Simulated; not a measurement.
# NO2 (nitrogen dioxide): UMP2/cc-pVTZ

What is the vertical doublet–quartet gap of NO2 (nitrogen dioxide) at UMP2/cc-pVTZ? 

The results are computed with an electronic-structure code.

34 further runs of the same task are left out: 34 set aside as unsound or not needed.

**What is known from experiment.**

Nitrogen dioxide is a bent molecule. In the gas phase, a compiled structure gives an N–O bond length of 1.188 ± 0.005 Å and an O–N–O angle of 134.10 ± 0.25° [4].

Its compiled enthalpy of formation from the elements, for the ideal gas at 0 K, is 8.59 ± 0.2 kcal/mol [1]. At 298 K, reference works give 34.23 ± 0.5 kJ/mol [2] and 7.93 kcal/mol [3]. The second of these is about 33 kJ/mol, so the two differ by roughly 1 kJ/mol, more than the uncertainty attached to the first. The molar heat capacity of the gas at constant volume is listed as 6.9 cal/(mol K) at room temperature [8].

The first adiabatic ionisation energy is 9.586 ± 0.002 eV [6] and the electron affinity 2.273 eV [7], both compiled values. The gas-phase proton affinity is tabulated as 591.0 kJ/mol [5]. For the oxygen 1s level, a compilation of gas-phase photoelectron data gives a binding energy of 541.3 eV [11].

The permanent electric dipole moment is listed as 0.316 × 10⁻¹⁸ esu cm, and the mean polarisability volume as 30.2 × 10⁻²⁵ cm³ [9].

In the near infrared, the ν₁+3ν₃ combination band of the main isotopologue, ¹⁶O¹⁴N¹⁶O, is centred at 5984.7 cm⁻¹, a value quoted from earlier work [10]. The same band of ¹⁸O¹⁴N¹⁸O was first observed at 5854 cm⁻¹, with a Fourier-transform spectrometer coupled to an optical cavity that lengthens the absorption path [10]. That measurement was made at room temperature on a gas mixture at a total pressure of 8.2 mbar, prepared by oxygen exchange between NO₂ and H₂¹⁸O [10]. Replacing both oxygen atoms thus lowers the band centre by about 131 cm⁻¹. Because of anharmonicity, both centres lie below the corresponding sums of harmonic wavenumbers.

Sources

[1] a printed reference work, on enthalpies of formation of small gas molecules
[2] a printed reference work, on thermodynamic properties of minerals and nitrogen compounds
[3] a printed reference work, on thermochemical properties of nickel, niobium and nitrogen compounds
[4] a printed reference work, on bond lengths and angles of inorganic molecules
[5] a printed reference work, on gas-phase proton affinities and ionisation energies
[6] a printed reference work, on ionisation energies of gas-phase atoms and small molecules
[7] a printed reference work, on electron affinities and ionization of atoms and molecules
[8] a printed reference work, on kinetic theory and specific heats of gases
[9] a printed reference work, on physical properties of adsorbate gases and vapors
[10] "Experimental observation of the ν1+3ν3 combination bands of 16O14N18O and 18O14N18O in the near infrared spectral region" (2024, doi:10.1016/j.heliyon.2024.e24853)
[11] a printed reference work, on core-level binding energies from photoelectron spectroscopy

This is context; the session makes no direct comparison.

### 1 Starting point

NO2: 3 atoms, total charge 0, spin state doublet. SMILES: `[O]N=O`. Geometry: relaxed at PBE0-D4/def2-TZVP.

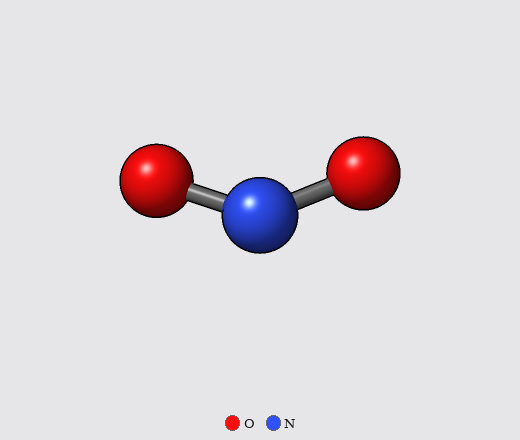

The structure, seen from a chosen angle (oxygen red, nitrogen blue).

### 2 The energy at UMP2/cc-pVTZ

Input file run.yaml:

```yaml
crystal:
  periodic: [false, false, false]
  atoms:
    - {symbol: O, position_ang: [0.209760, -1.082190, 0.000620]}
    - {symbol: N, position_ang: [-0.265470, -0.009110, -0.145890]}
    - {symbol: O, position_ang: [0.055690, 1.091300, 0.145270]}
basis:
  gaussian: {orbitals: cc-pVTZ}
correlation: {method: mp2, frozen_orbitals: {"N": 1, O: 1}}
magnetization: {spin_polarized: true, initial_magnetization: 1}
accuracy: high
```

On the command line:

```bash
$ dft run run.yaml --threads 1 --pin off --max-ram 3480MiB --events-out events.jsonl --progress --plain --runs-dir runs
```

The log of the run:

```text
Warning: RAYON_NUM_THREADS=1 ignored (pool sized by the plan → 1); use --threads N
Functional definition: HF
  name "HF"
  exchange = exact_x
  correlation = 0
1456 factors; integrals over basis functions are off by at most 2.5e-9 eV
mean field evaluation 1: about -5551.5968 eV, gradient 2.7e1 eV
mean field evaluation 2: about -5551.6049 eV, gradient 2.7e1 eV
mean field evaluation 4: about -5554.1391 eV, gradient 2.6e0 eV
mean field evaluation 8: about -5554.1898 eV, gradient 1.7e-1 eV
mean field evaluation 16: about -5553.9351 eV, gradient 2.2e0 eV
mean field -5554.19073359 eV, -204.1127446938 hartree, gradient 3.3e-8 eV, S^2 0.769157; 2 other end points of the search recorded, 0 dependent functions left out
3 core orbitals not correlated: weight in the atoms' cores, before any rotation towards them, 1.000 or more for the frozen orbitals, at most 0.000 for the correlated occupied ones
reference -5554.19073359 eV, -204.1127446938 hartree; 9, 8 occupied and 78, 79 virtual orbitals, 1456 factors
second order -18.11722961 eV of doubles, -0.00000000 eV of singles
Total energy: -5572.30796321 eV, -204.7785406019 hartree
```

Run time: 2.3 s. Hardware: 1 thread of Arm Neoverse V2, shared host; peak memory 0.2 GiB.

### 3 The quartet

Input file run.yaml:

```yaml
crystal:
  periodic: [false, false, false]
  atoms:
    - symbol: O
      position_ang: [0.209760, -1.082190, 0.000620]
    - symbol: N
      position_ang: [-0.265470, -0.009110, -0.145890]
    - symbol: O
      position_ang: [0.055690, 1.091300, 0.145270]
basis:
  gaussian:
    orbitals: cc-pVTZ
accuracy: high
correlation:
  method: mp2
  frozen_orbitals: {"N": 1, O: 1}
magnetization:
  spin_polarized: true
  initial_magnetization: 3
total_charge: 0
```

On the command line:

```bash
$ dft run run.yaml --threads 1 --pin off --max-ram 3480MiB --events-out events.jsonl --progress --plain --runs-dir runs
```

The log of the run:

```text
Warning: RAYON_NUM_THREADS=1 ignored (pool sized by the plan → 1); use --threads N
Functional definition: HF
  name "HF"
  exchange = exact_x
  correlation = 0
1456 factors; integrals over basis functions are off by at most 2.5e-9 eV
mean field evaluation 1: about -5549.6030 eV, gradient 1.8e1 eV
mean field evaluation 2: about -5549.6158 eV, gradient 1.8e1 eV
mean field evaluation 4: about -5551.4352 eV, gradient 3.6e0 eV
mean field evaluation 8: about -5551.5966 eV, gradient 1.5e-1 eV
mean field evaluation 16: about -5551.0626 eV, gradient 6.6e0 eV
mean field evaluation 32: about -5551.3960 eV, gradient 1.2e0 eV
mean field -5551.59716791 eV, -204.0174329129 hartree, gradient 3.1e-8 eV, S^2 3.793060; 4 other end points of the search recorded, 0 dependent functions left out
3 core orbitals not correlated: weight in the atoms' cores, before any rotation towards them, 1.000 or more for the frozen orbitals, at most 0.000 for the correlated occupied ones
reference -5551.59716791 eV, -204.0174329129 hartree; 10, 7 occupied and 77, 80 virtual orbitals, 1456 factors
second order -15.25195089 eV of doubles, -0.00000000 eV of singles
Total energy: -5566.84911880 eV, -204.5779317700 hartree
```

Run time: 3.3 s. Hardware: 1 thread of Arm Neoverse V2, shared host; peak memory 0.19 GiB.

### 4 Summary of results

Level: UMP2/cc-pVTZ, 3 core orbitals frozen.

```
                                            quantity          value
                               doublet: total energy  -204.77854 Eh
doublet: correlation energy (3 core orbitals frozen)     -665.8 mEh
          doublet: ⟨S²⟩ of the reference determinant          0.769
                               quartet: total energy  -204.57793 Eh
quartet: correlation energy (3 core orbitals frozen)     -560.5 mEh
          quartet: ⟨S²⟩ of the reference determinant          3.793
    vertical energy of the quartet above the doublet       5.459 eV
```

In words: At this shape the quartet lies 5.46 eV (527 kJ/mol) above the doublet.
